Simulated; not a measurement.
# FeAs2: structure and electronic properties, part 2 of 3

Aim: for FeAs2, find the equilibrium cell and see whether it has a gap, which orbitals make up the states near it and how charge is shared.

DFT r2SCAN, scalar-relativistic, plane waves, PAW. The steps go on from the part before.

## Step 3: The relaxation

The input, input.yaml:

```yaml
crystal:
  lattice:
    - [5.3012, 0.0, 0.0]
    - [0.0, 5.9858, 0.0]
    - [0.0, 0.0, 2.8822]
  atoms:
    - { symbol: Fe, position: [0.0, 0.0, 0.0], spin: 1.23 }
    - { symbol: Fe, position: [0.5, 0.5, 0.5], spin: 1.23 }
    - { symbol: As, position: [0.1763, 0.3624, 0.0] }
    - { symbol: As, position: [0.8237, 0.6376, 0.0] }
    - { symbol: As, position: [0.6763, 0.1376, 0.5] }
    - { symbol: As, position: [0.3237, 0.8624, 0.5] }
basis:
  ecutwfc: 500
kpoints:
  mp_grid: { grid: [8, 6, 12] }
hamiltonian:
  xc: r2scan
scf:
  occupations: { method: gaussian, width: 0.1 }
output:
  forces: true
  stress: true
  eigenvalues: true
  populations: true
magnetization:
  spin_polarized: true
relax:
  adjacent_minimum: "off"
  f_tol: 0.005
  max_steps: 80
  cell: { stress_tol: 0.05 }
```

The run is started by

```
$ dft run input.yaml --threads 2 --pin off --max-ram 5120MiB --backend cpu --events-out ev --progress --plain --runs-dir out
```

Standard output:

```text
Warning: RAYON_NUM_THREADS=2 ignored (pool sized by the plan → 2); use --threads N
Engine: dft, aarch64-unknown-linux-gnu
Pseudopotentials: kind: paw
Pseudopotential: Fe, paw, valence charge 16, recommended cutoff 500 eV (meta_gga), Fe.paw
Pseudopotential: As, paw, valence charge 15, recommended cutoff 500 eV (meta_gga), As.paw
Functional definition: r2SCAN
  parameter k0 = 0.174
  parameter k1 = 0.065
  parameter a1 = 4.9479
  exchange = r2scan_x(k0 = k0, k1 = k1, a1 = a1)
  correlation = r2scan_c
Crystal: 6 atoms, lattice volume = 91.458 Å³
Basis set: ecut = 500 eV, 2321 PW (Γ), exchange–correlation on 160×180×96 points (64 copies of the dense FFT grid, shifted against one another)
Bands: 57, of which v1, the nominal top of the filled ones, is band 46 counted from 1 (45 counted from 0)
Symmetry: 8 space group operations
Space group: Pnnm (ITA 58), of the structure as read, at distance tolerance 4.5e-5 Å
Magnetic group: BNS 58.393 (UNI 491), of the structure as read, at distance tolerance 4.5e-5 Å
k-points: 140 of 576
Non-local potential: Fe, projectors of the file, l = 0: 3, l = 1: 2, l = 2: 3, l = 3: 1
Non-local potential: As, projectors of the file, l = 0: 2, l = 1: 2, l = 2: 3, l = 3: 1
PAW form: soft (Blöchl's): semilocal exchange-correlation on the pseudo side does not see the compensation charge
PAW frozen core: Fe, regenerated for the run's functional (the file was generated under x = pbe(κ = 0.804, μ = 0.2195149727645171), c = pbe(β = 0.06672455060314922))
PAW frozen core: As, regenerated for the run's functional (the file was generated under x = pbe(κ = 0.804, μ = 0.2195149727645171), c = pbe(β = 0.06672455060314922))
PAW one-centre angular grid: Fe, 590 points (default); XC on 160 Gauss nodes
PAW one-centre angular grid: As, 590 points (default); XC on 160 Gauss nodes
Initial density: superposition of atomic densities (chi_scale 0.1, normalization cell)
Starting moments: Σ|m| = 2.46 μB on 2 of 6 sites
Initial wavefunctions: pseudopotential atomic-orbital guess
Functional: x = r2scan, c = r2scan; τ floored in thin density (d = 2e-4 eV/Å³)
iter 1 solved again at ethr=1.91e-3 eV; its pass at ethr=3.10e-3 eV (dr2=1.76e0 eV) is discarded
SCF iter   1: F=—  HF=-28428.386815 eV  |F-HF|=—  |Δ(HF+E_count)|=         —  Δρ=3.34e-2 (↑2.86e-2 ↓3.34e-2)  dr2=1.97e0  dr2_τ=2.01e-2  dr2_m=1.63e-1  M=1.811 μB ∫|m|=2.810 μB  β_m=1.00  ethr=1.91e-3  ⟨swp⟩=3.0  Hψ=78836  notcnv=0
Mixer restart at iter 1: flushing history
preconditioner: auto → Kerker (q_TF=auto, 2.731 Å⁻¹)  [metal: Δε(μ)=0.013 eV  Ē_g=9.018 eV  σ=0.100 eV  W_gap=0.07  n_scr=38 (ndim 8)  ℏωp=23.3 eV  f_vac=0.000  D(μ)=4.11/eV (n_scr^D=38)]
spin=Collinear: Kerker preconditioning applied to the charge; magnetization (m = ρ↑ − ρ↓) channel mixes plain (no charge-response kernel on spin).
SCF iter   2: F=—  HF=-28428.422035 eV  |F-HF|=—  |Δ(HF+E_count)|=   3.52e-2  Δρ=1.94e-2 (↑1.94e-2 ↓1.82e-2)  dr2=1.64e0  dr2_τ=4.82e-3  dr2_m=1.47e-2  M=1.842 μB ∫|m|=2.933 μB  β_m=1.00  ethr=1.91e-3  ⟨swp⟩=3.4  Hψ=26167  notcnv=0  defer=633  κ⁻¹=1.0e0(r=1)
SCF iter   3: F=—  HF=-28429.151952 eV  |F-HF|=—  |Δ(HF+E_count)|=   7.30e-1  Δρ=1.68e-2 (↑1.68e-2 ↓1.66e-2)  dr2=1.57e0  dr2_τ=2.69e-3  dr2_m=2.23e-3  M=1.832 μB ∫|m|=2.926 μB  β_m=1.00  ethr=1.78e-3  ⟨swp⟩=2.0  Hψ=20395  notcnv=0  defer=979  κ⁻¹=1.1e-2(r=2)
SCF iter   4: F=—  HF=-28430.783003 eV  |F-HF|=—  |Δ(HF+E_count)|=    1.63e0  Δρ=8.64e-3 (↑8.64e-3 ↓8.19e-3)  dr2=6.31e-1  dr2_τ=8.29e-4  dr2_m=5.02e-4  M=1.747 μB ∫|m|=2.839 μB  β_m=1.00  ethr=1.71e-3  ⟨swp⟩=3.0  Hψ=25172  notcnv=0  defer=990  κ⁻¹=6.2e-3(r=3)
SCF iter   5: F=—  HF=-28429.630186 eV  |F-HF|=—  |Δ(HF+E_count)|=    1.15e0  Δρ=8.85e-3 (↑8.22e-3 ↓8.85e-3)  dr2=9.47e-2  dr2_τ=2.83e-3  dr2_m=6.13e-4  M=1.677 μB ∫|m|=2.747 μB  β_m=1.00  ethr=6.85e-4  ⟨swp⟩=3.0  Hψ=32474  notcnv=0  defer=853  κ⁻¹=3.5e-3(r=4)
SCF iter   6: F=—  HF=-28430.572653 eV  |F-HF|=—  |Δ(HF+E_count)|=         —  Δρ=4.78e-3 (↑4.78e-3 ↓2.43e-3)  dr2=3.18e-2  dr2_τ=3.31e-4  dr2_m=2.17e-3  M=1.705 μB ∫|m|=2.745 μB  β_m=1.00  ethr=1.03e-4  ⟨swp⟩=2.8  Hψ=32939  notcnv=0  defer=855
Mixer restart at iter 6: flushing history
SCF iter   7: F=—  HF=-28431.648393 eV  |F-HF|=—  |Δ(HF+E_count)|=         —  Δρ=6.62e-2 (↑6.62e-2 ↓6.14e-2)  dr2=1.59e-1  dr2_τ=4.96e-2  dr2_m=3.24e0  M=0.001 μB ∫|m|=0.588 μB  β_m=1.00  ethr=3.46e-5  ⟨swp⟩=1.3  Hψ=17621  notcnv=0  defer=855
Mixer restart at iter 7: flushing history
SCF iter   8: F=—  HF=-28430.870276 eV  |F-HF|=—  |Δ(HF+E_count)|=   7.78e-1  Δρ=1.12e-2 (↑1.12e-2 ↓4.19e-3)  dr2=6.03e-2  dr2_τ=6.04e-4  dr2_m=4.39e-2  M=0.000 μB ∫|m|=0.238 μB  β_m=0.30  ethr=5.43e-5  ⟨swp⟩=3.0  Hψ=32151  notcnv=0  defer=865
SCF iter   9: F=—  HF=-28430.880991 eV  |F-HF|=—  |Δ(HF+E_count)|=   1.07e-2  Δρ=7.39e-3 (↑7.39e-3 ↓4.70e-3)  dr2=1.64e-2  dr2_τ=6.39e-4  dr2_m=2.76e-2  M=0.000 μB ∫|m|=0.203 μB  β_m=0.30  ethr=5.43e-5  ⟨swp⟩=2.0  Hψ=21510  notcnv=0  defer=881  κ⁻¹=1.0e0(r=1)
SCF iter  10: F=—  HF=-28430.889576 eV  |F-HF|=—  |Δ(HF+E_count)|=   8.59e-3  Δρ=3.75e-3 (↑3.75e-3 ↓3.64e-3)  dr2=3.07e-3  dr2_τ=2.17e-4  dr2_m=1.05e-2  M=0.000 μB ∫|m|=0.127 μB  β_m=0.30  ethr=1.79e-5  ⟨swp⟩=1.9  Hψ=23611  notcnv=0  defer=891  κ⁻¹=4.5e-2(r=2)
SCF iter  11: F=—  HF=-28430.891491 eV  |F-HF|=—  |Δ(HF+E_count)|=   1.91e-3  Δρ=1.05e-3 (↑6.49e-4 ↓1.05e-3)  dr2=1.16e-3  dr2_τ=1.76e-5  dr2_m=1.04e-4  M=0.000 μB ∫|m|=0.021 μB  β_m=0.30  ethr=3.34e-6  ⟨swp⟩=2.3  Hψ=30160  notcnv=0  defer=893  κ⁻¹=4.0e-3(r=3)
SCF iter  12: F=—  HF=-28430.892417 eV  |F-HF|=—  |Δ(HF+E_count)|=   9.26e-4  Δρ=5.50e-4 (↑3.33e-4 ↓5.50e-4)  dr2=3.19e-4  dr2_τ=2.70e-6  dr2_m=4.86e-5  M=0.000 μB ∫|m|=0.014 μB  β_m=0.30  ethr=1.26e-6  ⟨swp⟩=2.0  Hψ=19147  notcnv=0  defer=889  κ⁻¹=7.7e-4(r=4)
SCF iter  13: F=—  HF=-28430.892712 eV  |F-HF|=—  |Δ(HF+E_count)|=   2.94e-4  Δρ=2.78e-4 (↑1.96e-4 ↓2.78e-4)  dr2=1.51e-4  dr2_τ=7.55e-7  dr2_m=1.69e-5  M=0.000 μB ∫|m|=0.010 μB  β_m=0.30  ethr=3.46e-7  ⟨swp⟩=2.0  Hψ=28832  notcnv=0  defer=889  κ⁻¹=3.6e-5(r=5)
SCF iter  14: F=—  HF=-28430.892713 eV  |F-HF|=—  |Δ(HF+E_count)|=   1.81e-6  Δρ=1.48e-4 (↑1.40e-4 ↓1.48e-4)  dr2=9.52e-6  dr2_τ=3.74e-7  dr2_m=1.56e-5  M=0.000 μB ∫|m|=0.008 μB  β_m=0.30  ethr=1.64e-7  ⟨swp⟩=2.8  Hψ=27522  notcnv=0  defer=889  κ⁻¹=1.7e-5(r=6)
SCF iter  15: F=—  HF=-28430.892729 eV  |F-HF|=—  |Δ(HF+E_count)|=   1.56e-5  Δρ=8.91e-5 (↑8.91e-5 ↓7.21e-5)  dr2=1.39e-5  dr2_τ=7.80e-8  dr2_m=1.85e-6  M=0.000 μB ∫|m|=0.004 μB  β_m=0.30  ethr=1.03e-8  ⟨swp⟩=2.1  Hψ=28878  notcnv=0  defer=889  κ⁻¹=1.6e-5(r=7)
SCF iter  16: F=—  HF=-28430.892727 eV  |F-HF|=—  |Δ(HF+E_count)|=   2.00e-6  Δρ=6.47e-5 (↑6.47e-5 ↓5.15e-5)  dr2=7.28e-6  dr2_τ=4.39e-8  dr2_m=1.17e-6  M=0.000 μB ∫|m|=0.003 μB  β_m=0.30  ethr=1.03e-8  ⟨swp⟩=2.3  Hψ=26694  notcnv=0  defer=889  κ⁻¹=5.1e-6(r=8)
SCF iter  17: F=—  HF=-28432.487573 eV  |F-HF|=—  |Δ(HF+E_count)|=         —  Δρ=7.29e-2 (↑7.29e-2 ↓7.00e-2)  dr2=2.43e-1  dr2_τ=6.23e-2  dr2_m=3.98e0  M=2.023 μB ∫|m|=2.322 μB  β_m=1.00  ethr=7.91e-9  ⟨swp⟩=3.0  Hψ=28874  notcnv=0  defer=889
Mixer restart at iter 17: flushing history
SCF iter  18: F=—  HF=-28430.664544 eV  |F-HF|=—  |Δ(HF+E_count)|=    1.82e0  Δρ=1.05e-2 (↑3.06e-3 ↓1.05e-2)  dr2=6.56e-2  dr2_τ=4.99e-4  dr2_m=3.28e-2  M=1.840 μB ∫|m|=2.627 μB  β_m=1.00  ethr=5.43e-5  ⟨swp⟩=3.1  Hψ=32563  notcnv=0  defer=899
SCF iter  19: F=—  HF=-28430.668412 eV  |F-HF|=—  |Δ(HF+E_count)|=   3.87e-3  Δρ=3.70e-3 (↑1.58e-3 ↓3.70e-3)  dr2=1.24e-2  dr2_τ=2.71e-4  dr2_m=3.62e-3  M=1.817 μB ∫|m|=2.727 μB  β_m=1.00  ethr=5.43e-5  ⟨swp⟩=2.0  Hψ=33264  notcnv=0  defer=875  κ⁻¹=1.0e0(r=1)
SCF iter  20: F=—  HF=-28430.672421 eV  |F-HF|=—  |Δ(HF+E_count)|=   4.01e-3  Δρ=1.35e-3 (↑1.15e-3 ↓1.35e-3)  dr2=3.91e-3  dr2_τ=6.63e-5  dr2_m=5.85e-5  M=1.811 μB ∫|m|=2.788 μB  β_m=1.00  ethr=1.35e-5  ⟨swp⟩=1.8  Hψ=23154  notcnv=0  defer=875  κ⁻¹=1.5e-2(r=2)
SCF iter  21: F=—  HF=-28430.681373 eV  |F-HF|=—  |Δ(HF+E_count)|=         —  Δρ=7.97e-4 (↑7.23e-4 ↓7.97e-4)  dr2=1.47e-3  dr2_τ=2.40e-5  dr2_m=1.42e-5  M=1.810 μB ∫|m|=2.816 μB  ethr=4.26e-6  ⟨swp⟩=2.0  Hψ=28847  notcnv=0  defer=875
Mixer restart at iter 21: flushing history
SCF iter  22: F=—  HF=-28430.892727 eV  |F-HF|=—  |Δ(HF+E_count)|=         —  Δρ=2.72e-5 (↑2.58e-5 ↓2.72e-5)  dr2=2.55e-7  dr2_τ=1.22e-8  dr2_m=4.32e-7  M=0.000 μB ∫|m|=0.002 μB  β_m=0.30  ethr=7.91e-9  ⟨swp⟩=3.4  Hψ=31852  notcnv=0  defer=823
SCF iter  23: F=—  HF=-28430.892727 eV  |F-HF|=—  |Δ(HF+E_count)|=   8.77e-8  Δρ=2.29e-5 (↑2.20e-5 ↓2.29e-5)  dr2=1.40e-7  dr2_τ=9.24e-9  dr2_m=3.52e-7  M=0.000 μB ∫|m|=0.002 μB  β_m=0.30  ethr=2.77e-10  ⟨swp⟩=2.1  Hψ=27994  notcnv=0  defer=822  κ⁻¹=1.0e0(r=1)
SCF iter  24: F=—  HF=-28430.892727 eV  |F-HF|=—  |Δ(HF+E_count)|=   1.11e-7  Δρ=1.94e-5 (↑1.87e-5 ↓1.94e-5)  dr2=7.56e-8  dr2_τ=6.36e-9  dr2_m=2.74e-7  M=0.000 μB ∫|m|=0.002 μB  β_m=0.30  ethr=1.53e-10  ⟨swp⟩=2.0  Hψ=28071  notcnv=0  defer=822  κ⁻¹=1.5e-1(r=2)
SCF iter  25: F=—  HF=-28430.892727 eV  |F-HF|=—  |Δ(HF+E_count)|=   4.67e-7  Δρ=1.01e-5 (↑9.75e-6 ↓1.01e-5)  dr2=1.46e-8  dr2_τ=2.01e-9  dr2_m=7.58e-8  M=0.000 μB ∫|m|=0.001 μB  β_m=0.30  ethr=8.21e-11  ⟨swp⟩=2.4  Hψ=29100  notcnv=0  defer=822  κ⁻¹=1.4e-2(r=3)
SCF iter  26: F=—  HF=-28430.892727 eV  |F-HF|=—  |Δ(HF+E_count)|=   8.22e-8  Δρ=6.08e-6 (↑4.75e-6 ↓6.08e-6)  dr2=1.55e-8  dr2_τ=6.07e-10  dr2_m=1.33e-8  M=0.000 μB ∫|m|=0.000 μB  β_m=0.30  ethr=1.59e-11  ⟨swp⟩=2.9  Hψ=29910  notcnv=0  defer=822  κ⁻¹=2.1e-3(r=4)
SCF iter  27: F=—  HF=-28430.892727 eV  |F-HF|=—  |Δ(HF+E_count)|=   1.93e-8  Δρ=3.47e-6 (↑2.88e-6 ↓3.47e-6)  dr2=4.86e-9  dr2_τ=1.94e-10  dr2_m=4.51e-9  M=0.000 μB ∫|m|=0.000 μB  β_m=0.30  ethr=1.59e-11  ⟨swp⟩=2.0  Hψ=28842  notcnv=0  defer=822  κ⁻¹=1.5e-3(r=5)
SCF iter  28: F=—  HF=-28430.892727 eV  |F-HF|=—  |Δ(HF+E_count)|=   1.31e-8  Δρ=2.45e-6 (↑1.84e-6 ↓2.45e-6)  dr2=1.58e-8  dr2_τ=5.50e-11  dr2_m=5.27e-10  M=0.000 μB ∫|m|=0.000 μB  β_m=0.30  ethr=5.29e-12  ⟨swp⟩=2.2  Hψ=28922  notcnv=0  defer=822  κ⁻¹=7.4e-4(r=6)
SCF iter  29: F=-28430.892727 eV  HF=-28430.892727 eV  |F-HF|=2.27e-9  |Δ(HF+E_count)|=   3.99e-9  Δρ=7.61e-7 (↑6.83e-7 ↓7.61e-7)  dr2=2.44e-9  dr2_τ=6.53e-12  dr2_m=7.35e-11  M=0.000 μB ∫|m|=0.000 μB  ethr=5.29e-12  ⟨swp⟩=7.9  Hψ=61041  notcnv=0
WARN: the starting moments were not kept: the SCF closed with an absolute magnetisation of 4.2e-5 μB, where they sum to 2.46 μB in size (2 sites). That is at most 0.1 of that sum. Measured as dr2_m measures the in/out step, that magnetisation stands 6.6e-10 eV from none, at or under the dr2_threshold of 1.0e-7 eV: it is no larger than a step whose dr2_m would equal this threshold. The system may hold no moment; this SCF shows only that its start led to no more than that. To try another start: raise the starting moments (crystal.atoms[].spin, magnetization.per_species, magnetization.initial_magnetization, or on a non-collinear deck that types none of these the spinor_matrix: blocks that start its atoms; where the total moment is fixed, keep their sum and leave initial_magnetization as it is; typed ones take the place of any that the run laid by itself, positive ones on a crystal's lanthanoids without a Hubbard term where scf.initial_density.shell_occupations: [] is typed) or, if the notice of its spin-set hold's release reads "site moments contracting" or "site moments show no strong build", lengthen the hold (scf.mixing.spin_hold: { on: { confirm: 4 } }). Each may lead to a state that holds a moment. A second SCF, from the converged charge density, with the starting moments and any scf.initial_density.shell_occupations laid on it anew, would have followed, and was not run: the deck does not ask for one (magnetization.retry_lost_moments is false, the default). To let it run, set magnetization.retry_lost_moments: true and run the deck again, where that key's refused combinations let it; where memory then withholds it, that run's warning says so.
SCF 1 converged in 29 iterations: F = -28430.892727 eV  dr2 = 2.44e-9
relax step   1: F+E_penalty+E_count = -28430.89272729 eV  Δ(F+E_penalty+E_count) = +0.000e0 eV  max|allowed force component| = 2.287e-1 eV/Å  Δτ_max = 0.0000 Å  P = -2.648 GPa  Ω = 91.458 Å³  (29 SCF iters, dr2 threshold 1.00e-7 eV, accepted)
[... 22 lines left out ...]
relax step   2: F+E_penalty+E_count = -28430.91263530 eV  Δ(F+E_penalty+E_count) = -1.991e-2 eV  max|allowed force component| = 1.020e-1 eV/Å  Δτ_max = 0.0062 Å  P = -0.447 GPa  Ω = 90.210 Å³  energy of the carried Pulay correction = +5.691e-4 eV  (12 SCF iters, dr2 threshold 6.00e-7 eV, accepted)
[... 38 lines left out ...]
relax step   4: F+E_penalty+E_count = -28430.91510739 eV  Δ(F+E_penalty+E_count) = -1.246e-3 eV  max|allowed force component| = 4.556e-3 eV/Å  Δτ_max = 0.0036 Å  P = +0.034 GPa  Ω = 89.967 Å³  energy of the carried Pulay correction = +6.812e-4 eV  (11 SCF iters, dr2 threshold 6.00e-7 eV, accepted)
[... 36 lines left out ...]
relax step   6: F+E_penalty+E_count = -28430.91446743 eV  Δ(F+E_penalty+E_count) = +6.393e-4 eV  max|allowed force component| = 2.107e-3 eV/Å  Δτ_max = 0.0000 Å  P = -0.001 GPa  Ω = 89.983 Å³  stress off target by 4.73e-3 GPa  SCF on the basis re-selected at this cell (its energy is not comparable with the rows above)  (14 SCF iters)
[... 1 line left out ...]
SCF converged after 14 iterations
Stability not checked: this state was not tested for a lower state beside it, because the mixer in use, unlike msr1, does not test its closes by its own steps (another_mixer; see scf.mixing.algorithm and scf.lower_state_search)
Magnetization: 0.0000 μB (46.0000 up, 46.0000 down)
Absolute magnetization: 0.0000 μB (∫|ρ↑−ρ↓|, with the PAW one-centre terms)
Spin contamination: 0.0000 ħ² per cell (⟨S²⟩ above its minimum at these occupations)
Per-site moments (μB) at R_I (Å): [(-2.992546578881866e-9, 0.9736620950128072), (-2.99254685039744e-9, 0.9736620950128072), (9.503469425572824e-10, 0.9736620950128072), (9.503468929268212e-10, 0.9736620950128074), (9.503470450092929e-10, 0.9736620950128072), (9.503469692369926e-10, 0.9736620950128076)]
Free energy (F): -28430.914467 eV
Harris-Foulkes:  -28430.914467 eV  (|F-HF|=0.00e0)
Internal energy: -28430.914466 eV  (E = F + TS)
E sigma→0 (E₀):  -28430.914467 eV
Entropy (-TS):   -0.000001 eV (-0.000 meV/atom)
Fermi energy:    14.874844 eV
--- Per-component energies (eV) ---
  E_band       = -1262.716978
  E_kinetic    = 1129.965084
  E_local      = -10430.098732  (includes V_loc(G=0)·N_el)
  E_nonlocal   = -2244.238766
  E_hartree    = 5339.879865
  E_xc         = -529.414973
  E_vxc        = -683.091754  (∫ρ·V_xc dr)
  E_paw        = -10145.036172  (= ΣΔE_a)
  E_vpaw       = 242.611641  (= ΣTr[D̂ρ^β])
  E_aug_tail   = 0.000473  (compensation charges beyond the density's cutoff)
  E_vtau       = 42.374956  (kinetic-family band-sum trace: ∫τ·v_τ [+ j·A + Jᵃ·Aᵃ] dr)
  E_ewald      = -11545.562664
  E_core_change = -6.408581  (= ΣΔE_core)
  E_smearing   = -0.000001  (= −TS)
  E_closure    = -0.000000  (closes the sum)
  Σ components = -28430.914467   (vs F -28430.914467, Δ=0.00e0)
--- Forces (eV/Å), atoms counted from 1 ---
  atom   1  Fe     0.00000000     0.00000000     0.00000000
  atom   2  Fe     0.00000000     0.00000000     0.00000000
  atom   3  As     0.00210708    -0.00162411     0.00000000
  atom   4  As    -0.00210708     0.00162411     0.00000000
  atom   5  As     0.00210708     0.00162411     0.00000000
  atom   6  As    -0.00210708    -0.00162411     0.00000000
  max |Σ_I F_I| component: 4.34e-19 eV/Å
--- Stress (GPa, compression-positive) ---
        0.001932       0.000000       0.000000
        0.000000      -0.001162       0.000000
        0.000000       0.000000      -0.004732
  P = ⅓ Tr σ = -0.0013 GPa (-0.013 kbar)
--- Band table (eV; the first three rows and the last of 280) ---
[... 4 lines left out ...]
--- Relaxed structure (5 steps of the walk, 5 accepted, 1 SCFs on fresh bases) ---
  F+E_penalty+E_count = -28430.91446743 eV   max|allowed force component| = 2.107e-3 eV/Å   (the final SCF, on the basis selected at the relaxed cell)
  cell:  # Å, volume = 89.9829 Å³
    - [5.24948661002662, 0.0, 0.0]
    - [0.0, 5.966168237403302, 0.0]
    - [0.0, 0.0, 2.873080721017194]
  atoms:
    - { symbol: Fe, position: [9.544273255613236e-20, 3.311265155158981e-20, 0.0] }
    - { symbol: Fe, position: [0.5, 0.5, 0.49999999999999994] }
    - { symbol: As, position: [0.17864454421243314, 0.36306429716902305, 0.0] }
    - { symbol: As, position: [0.821355455787567, 0.6369357028309769, 0.0] }
    - { symbol: As, position: [0.678644544212433, 0.1369357028309769, 0.49999999999999994] }
    - { symbol: As, position: [0.3213554557875669, 0.8630642971690231, 0.49999999999999994] }
--- Löwdin populations: 6 sites ---
  site symbol       q [e]    m [muB]
     0     Fe     15.7002    -0.0000
     1     Fe     15.7002    -0.0000
     2     As     15.0292     0.0000
     3     As     15.0292     0.0000
     4     As     15.0292     0.0000
     5     As     15.0292     0.0000
  spilling = 0.005249 (of n_electrons = 92.000000)
```

It took 19 min on 2 threads of Arm Neoverse V1, shared host; peak memory 2 GiB.

The steps of the relaxation:

| step | energy from step 1 (eV/cell) | largest force component (eV/Å) | pressure (GPa) | volume (Å³) |
| --- | --- | --- | --- | --- |
| 1 | 0.0000 | 0.2287 | -2.65 | 91.46 |
| 2 | -0.0199 | 0.1020 | -0.45 | 90.21 |
| 3 | -0.0211 | 0.0355 | 0.28 | 89.85 |
| 4 | -0.0224 | 0.0046 | 0.03 | 89.97 |
| 5 | -0.0224 | 0.0021 | 0.00 | 89.98 |
| 6 | -0.0217 | 0.0021 | 0.00 | 89.98 |

Step 1 is the start. Step 6 repeats the geometry before it on a plane-wave basis chosen anew for that cell, so its energy need not be comparable with the rows above.

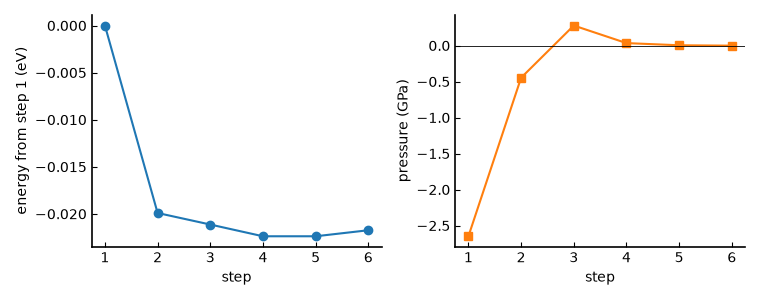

Energy and pressure along the relaxation.

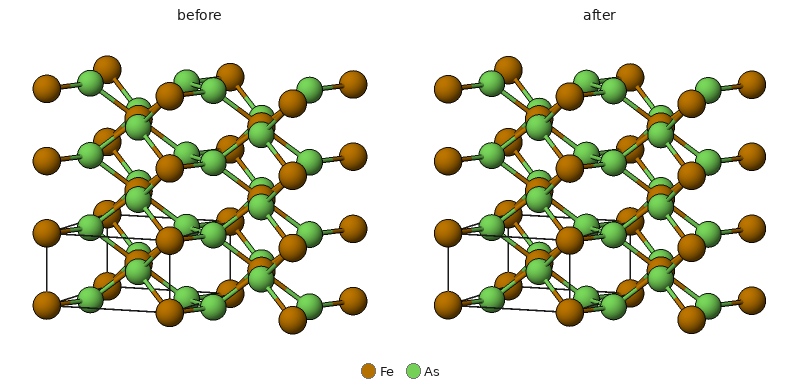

Before and after, at one scale. The change is too small to see at this scale.

|  | before | after | change |
| --- | --- | --- | --- |
| a (Å) | 5.301 | 5.249 | -1.0 % |
| b (Å) | 5.986 | 5.966 | -0.3 % |
| c (Å) | 2.882 | 2.873 | -0.3 % |
| volume (Å³/atom) | 15.24 | 15.00 | -1.6 % |
| shortest distance (Å) | 2.362 | 2.360 | -0.1 % |
| space group (0.01 Å) | Pnnm | Pnnm | same |

The run keeps the 8 symmetry operations of the start, so it could not have lowered the symmetry.

Site by site:

```csv
atom,Löwdin electrons
Fe1,15.70
Fe2,15.70
As3,15.03
As4,15.03
As5,15.03
As6,15.03
```

The Löwdin counts miss 0.48 of the 92 electrons, which the atomic orbitals do not span, so they are no charges.

(Continued in part 3 of 3.)
